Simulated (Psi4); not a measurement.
# PBE0/aug-cc-pVDZ run of BF3 (boron trifluoride)

What is the vertical electron affinity of BF3 (boron trifluoride) at PBE0/aug-cc-pVDZ? 

The calculation is run with Psi4 1.11.

2 further runs of the same task are left out: 2 set aside as unsound or not needed.

**Experimental background.**

Boron trifluoride is a planar molecule of $D_{3h}$ symmetry. A compiled B–F distance, obtained from electron diffraction and infrared data, is $1.313$ Å [8].

Compiled vibrational fundamentals for the isotopologue $^{10}$BF$_3$ are $888\ \mathrm{cm^{-1}}$ for $\nu_1$ ($A_1'$), $718\ \mathrm{cm^{-1}}$ for $\nu_2$ ($A_2''$), $1505\ \mathrm{cm^{-1}}$ for $\nu_3$ ($E'$) and $482\ \mathrm{cm^{-1}}$ for $\nu_4$ ($E'$) [6]. In absolute terms the boron mass matters most for $\nu_3$, which lies some $50\ \mathrm{cm^{-1}}$ lower in the more abundant $^{11}$BF$_3$, whereas $\nu_1$ leaves the boron atom at rest and is almost unaffected. Compared with a static calculation, vibrational averaging lengthens the bond by a few thousandths of an ångström, and anharmonicity places the fundamentals about 1–2 % below the harmonic wavenumbers.

The compiled enthalpy of formation of the gas from the elements is $-271.082\ \mathrm{kcal\,mol^{-1}}$ at 0 K [1] and $-1135.95 \pm 0.8\ \mathrm{kJ\,mol^{-1}}$ at 298.15 K [2]. The standard molar entropy of the gas at 298.15 K is given as $254.12\ \mathrm{J\,mol^{-1}\,K^{-1}}$ [5].

Compiled ionisation energies from ultraviolet photoelectron spectroscopy cover four bands. The first, assigned to $1a_2'$, has an adiabatic energy of $15.57 \pm 0.02$ eV and a vertical energy of $15.95 \pm 0.02$ eV [4]. In the same order, the values are $16.30 \pm 0.01$ and $16.67 \pm 0.01$ eV for $1e''$, $16.92 \pm 0.01$ and $17.14 \pm 0.01$ eV for $3e'$, and $18.98 \pm 0.01$ and $19.13 \pm 0.02$ eV for $1a_2''$ [4]. The assignment of the first three bands is disputed: another study gives them to $3e'$, $1a_2'$ and $1e''$, in that order [4]. The gap between adiabatic and vertical energies narrows from $0.38$ eV in the first band to $0.15$ eV in the last.

Vacuum-ultraviolet absorption was measured with synchrotron radiation on gas enriched in $^{10}$B, at pressures up to 101 kPa; the uncertainty of $\pm 0.25$ nm on each peak reflects the spectrometer resolution [3]. The absorption in this range is very weak. Peaks occur at $137.88$, $139.41$ and $140.76$ nm in one band, and at $154.56$, $157.37$ and $159.95$ nm in a second [3]. A third band has peaks at $193.97$, $195.59$, $197.04$, $198.62$, $200.16$, $201.70$ and $203.37$ nm, tentatively read as a vibrational series of a transition that changes the molecular symmetry [3]. Neighbouring peaks in this band are about $0.05$ eV apart; if the reading is right, they mark vibronic levels, and no single one gives the vertical excitation energy. At shorter wavelengths, earlier work quoted in the same paper found its longest-wavelength distinctive feature at 95 nm, with a peak cross section of 45 Mb [3].

The compiled average dipole polarizability of the ground state is $3.31 \times 10^{-24}\ \mathrm{cm^3}$ [7]. This is well above the usual electronic polarizability, about $2.4 \times 10^{-24}\ \mathrm{cm^3}$, and is unsuited to comparison with a purely electronic result.

Compiled nuclear magnetic resonance data give a $^{19}$F shift of $-131$ ppm relative to CFCl$_3$, a $^{11}$B shift of $10$ ppm relative to Et$_2$O·BF$_3$, and a one-bond $^{11}$B–$^{19}$F coupling of $15$ Hz [9].

Sources

[1] a printed reference work, on thermochemical data of barium, beryllium, bismuth, boron compounds
[2] a printed reference work, on standard thermochemical values of elements and compounds
[3] "High-resolution, vacuum-ultraviolet absorption spectrum of boron trifluoride" (2014, arXiv:1410.4737)
[4] a printed reference work, on ultraviolet photoelectron ionization energies of small molecules
[5] a printed reference work, on thermodynamic functions of common elements and compounds
[6] a printed reference work, on vibrational frequencies of planar XY3 molecules and ions
[7] a printed reference work, on average electric dipole polarizabilities of molecules
[8] a printed reference work, on gas-phase structures of small inorganic molecules
[9] a printed reference work, on NMR chemical shifts and coupling constants of heteronuclei

The runs below aren't set against these values.

## 1. Starting point

BF3: 4 atoms, total charge 0, spin state singlet. SMILES: `FB(F)F`. Geometry: relaxed at GFN2-xTB.

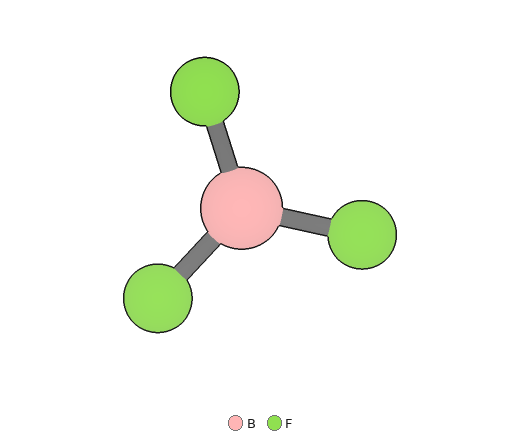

Viewed from a chosen angle; boron pink, fluorine green.

## 2. The energy at PBE0/aug-cc-pVDZ

calc.py

```python
import psi4

psi4.set_memory(1600000000)
psi4.set_num_threads(1)
psi4.core.set_output_file('psi4.out', False)

mol = psi4.geometry("""
0 1
B      0.000110     0.000040    -0.000210
F      1.300290    -0.027650     0.013460
F     -0.626240     1.139760    -0.017260
F     -0.674160    -1.112140     0.004010
symmetry c1
""")

psi4.set_options({
    'basis': 'aug-cc-pVDZ',
    'puream': True,
    'e_convergence': 1e-09,
    'd_convergence': 1e-08,
    'scf_type': 'pk',
    'dft_radial_points': 99,
    'dft_spherical_points': 590,
})

e_tot, wfn = psi4.energy('PBE0', return_wfn=True)
print(f'PBE0 energy: {e_tot:.10f} Eh')
for k, v in sorted(psi4.core.scalar_variables().items()):
    print(f'{k:45s} {v:18.10f}')
```

Launch:

```sh
$ python calc.py
```

psi4.out:

```text
[...]
  Running in c1 symmetry.
[...]
  Nuclear repulsion =  112.011173961466355
[...]
  Multiplicity = 1
[...]
  Nalpha       = 16
  Nbeta        = 16
[...]
    Number of basis functions: 92
[...]
   @RKS iter   1:  -324.17578889699473   -4.59714e-01   6.14771e-03 ADIIS/DIIS
[...]
   @RKS iter   9:  -324.27315942011575   -5.11591e-13   5.37261e-10 DIIS
[...]
    Orbital Energies [Eh]
    ---------------------
    Doubly Occupied:
       1A    -24.833851     2A    -24.833802     3A    -24.833777
       4A     -6.962530     5A     -1.323972     6A     -1.283190
       7A     -1.283126     8A     -0.641617     9A     -0.604313
      10A     -0.604281    11A     -0.562280    12A     -0.493246
      13A     -0.493231    14A     -0.483741    15A     -0.483698
      16A     -0.451097
[...]
  @RKS Final Energy:  -324.27315942011575
   => Energetics <=
    Nuclear Repulsion Energy =            112.0111739614663549
    One-Electron Energy =                -673.2036092786538575
    Two-Electron Energy =                 263.6173397801590568
    DFT Exchange-Correlation Energy =     -26.6980638830873538
    Empirical Dispersion Energy =           0.0000000000000000
    VV10 Nonlocal Energy =                  0.0000000000000000
    Total Energy =                       -324.2731594201157463
[...]
 Multipole Moments:
 ------------------------------------------------------------------------------------
     Multipole            Electronic (a.u.)      Nuclear  (a.u.)        Total (a.u.)
 ------------------------------------------------------------------------------------
 L = 1.  Multiply by 2.5417464519 to convert [e a0] to [Debye]
 Dipole X            :          0.0004430           -0.0000500            0.0003929
 Dipole Y            :          0.0001413           -0.0000171            0.0001242
 Dipole Z            :         -0.0005816            0.0000955           -0.0004861
 Magnitude           :                                                    0.0006373
[...]
```

The script printed:

```text
PBE0 energy: -324.2731594201 Eh
CURRENT ENERGY                                   -324.2731594201
CURRENT REFERENCE ENERGY                         -324.2731594201
DD SOLVATION ENERGY                                 0.0000000000
DFT FUNCTIONAL TOTAL ENERGY                      -324.2731594201
DFT TOTAL ENERGY                                 -324.2731594201
DFT VV10 ENERGY                                     0.0000000000
DFT XC ENERGY                                     -26.6980638831
GRID ELECTRONS ALPHA                               16.0000000984
GRID ELECTRONS BETA                                16.0000000984
GRID ELECTRONS TOTAL                               32.0000001969
NUCLEAR REPULSION ENERGY                          112.0111739615
ONE-ELECTRON ENERGY                              -673.2036092787
PCM POLARIZATION ENERGY                             0.0000000000
PE ENERGY                                           0.0000000000
SCF ITERATION ENERGY                             -324.2731594201
SCF ITERATIONS                                      9.0000000000
SCF TOTAL ENERGY                                 -324.2731594201
TWO-ELECTRON ENERGY                               263.6173397802
XC GRID RADIAL POINTS                              99.0000000000
XC GRID SPHERICAL POINTS                          590.0000000000
XC GRID TOTAL POINTS                           228483.0000000000
```

Wall time 7.2 s (1 thread of AMD EPYC 9R45 (Zen 5), shared host); peak memory 0.93 GiB.

## 3. The doublet anion: energy and forces at UPBE0/aug-cc-pVDZ

calc.dat

```
memory 1.6 GB

molecule {
  -1 2
  B
  F 1 1.300547
  F 1 1.300602 2 120.01614
  F 1 1.300616 2 120.00244 3 -179.95711
  units angstrom
  symmetry c1
  no_reorient
  no_com
}

set reference uks
set puream true
set e_convergence 1e-09
set d_convergence 1e-08
set scf_type pk
set dft_radial_points 99
set dft_spherical_points 590
set maxiter 200

E, wfn = gradient('pbe0/aug-cc-pVDZ', return_wfn=True)
oeprop(wfn, 'MAYER_INDICES', 'QUADRUPOLE', 'MULLIKEN_CHARGES', title='PBE0')
```

Launch:

```sh
$ psi4 -n 1 calc.dat calc.out
```

calc.out, shortened:

```text
[...]
  Running in c1 symmetry.
[...]
  Nuclear repulsion =  112.011179406720629
[...]
  Multiplicity = 2
[...]
  Nalpha       = 17
  Nbeta        = 16
[...]
    Number of basis functions: 92
[...]
   @UKS iter   1:  -323.96449667352931   -2.48422e-01   7.63145e-03 DIIS/ADIIS
[...]
   @UKS iter  12:  -324.23580109951075   -1.73372e-11   7.66365e-09 DIIS
[...]
   @S^2 Observed:                7.500160439E-01
[...]
  @UKS Final Energy:  -324.23580109951075
   => Energetics <=
    Nuclear Repulsion Energy =            112.0111794067206290
    One-Electron Energy =                -677.6782270494570639
    Two-Electron Energy =                 268.2014116762237563
    DFT Exchange-Correlation Energy =     -26.7701651329980947
    Empirical Dispersion Energy =           0.0000000000000000
    VV10 Nonlocal Energy =                  0.0000000000000000
    Total Energy =                       -324.2358010995107520
[...]
  -Total Gradient:
     Atom            X                  Y                   Z
    ------   -----------------  -----------------  -----------------
       1       -0.000028210936     0.000022518543     0.000081040437
       2        0.000003154173    -0.000012019527    -0.029015119450
       3        0.000003227305    -0.025141012711     0.014459909070
       4        0.000022025366     0.025126230165     0.014477915569
[...]
 Multipole Moments:
 ------------------------------------------------------------------------------------
     Multipole            Electronic (a.u.)      Nuclear  (a.u.)        Total (a.u.)
 ------------------------------------------------------------------------------------
 L = 1.  Multiply by 2.5417464519 to convert [e a0] to [Debye]
 Dipole X            :         -0.0117766           -0.0000959           -0.0118725
 Dipole Y            :          0.0000310           -0.0000190            0.0000119
 Dipole Z            :          0.0001063           -0.0000486            0.0000578
 Magnitude           :                                                    0.0118727
 L = 2.  Multiply by 1.3450342976 to convert [e a0^2] to [Debye ang]
 Quadrupole XX       :        -51.3692328            0.0000164          -51.3692163
 Quadrupole XY       :         -0.0217272            0.0305206            0.0087934
[...]
  Mulliken Charges: (a.u.)
   Center  Symbol    Alpha    Beta     Spin     Total
[...]
```

Wall time 17 s (1 thread of AMD EPYC 9R45 (Zen 5), shared host); peak memory 0.94 GiB.

## 4. What came out

At PBE0/aug-cc-pVDZ:

| quantity | value |
| --- | --- |
| singlet BF3: total energy | -324.27316 Eh |
| singlet BF3: dipole moment | 0.00 D |
| singlet BF3: HOMO energy | -12.27 eV |
| singlet BF3: LUMO energy | -0.13 eV |
| singlet BF3: HOMO–LUMO gap | 12.14 eV |
| doublet anion: total energy | -324.23580 Eh |
| doublet anion: HOMO energy (highest over α and β) | 1.93 eV |
| doublet anion: LUMO energy (lowest over α and β) | 2.58 eV |
| doublet anion: ⟨S²⟩ | 0.750 |
| doublet anion: largest force on an atom | 1.492 eV/Å |
| vertical electron affinity (to the doublet anion) | -1.017 eV |

The anion lies 1.02 eV (23 kcal/mol) above the neutral: the electron isn't bound at this level, and such a value depends on the basis. The HOMO (doublet anion) lies at positive energy, 1.93 eV; only total energies tell whether the electron is bound.
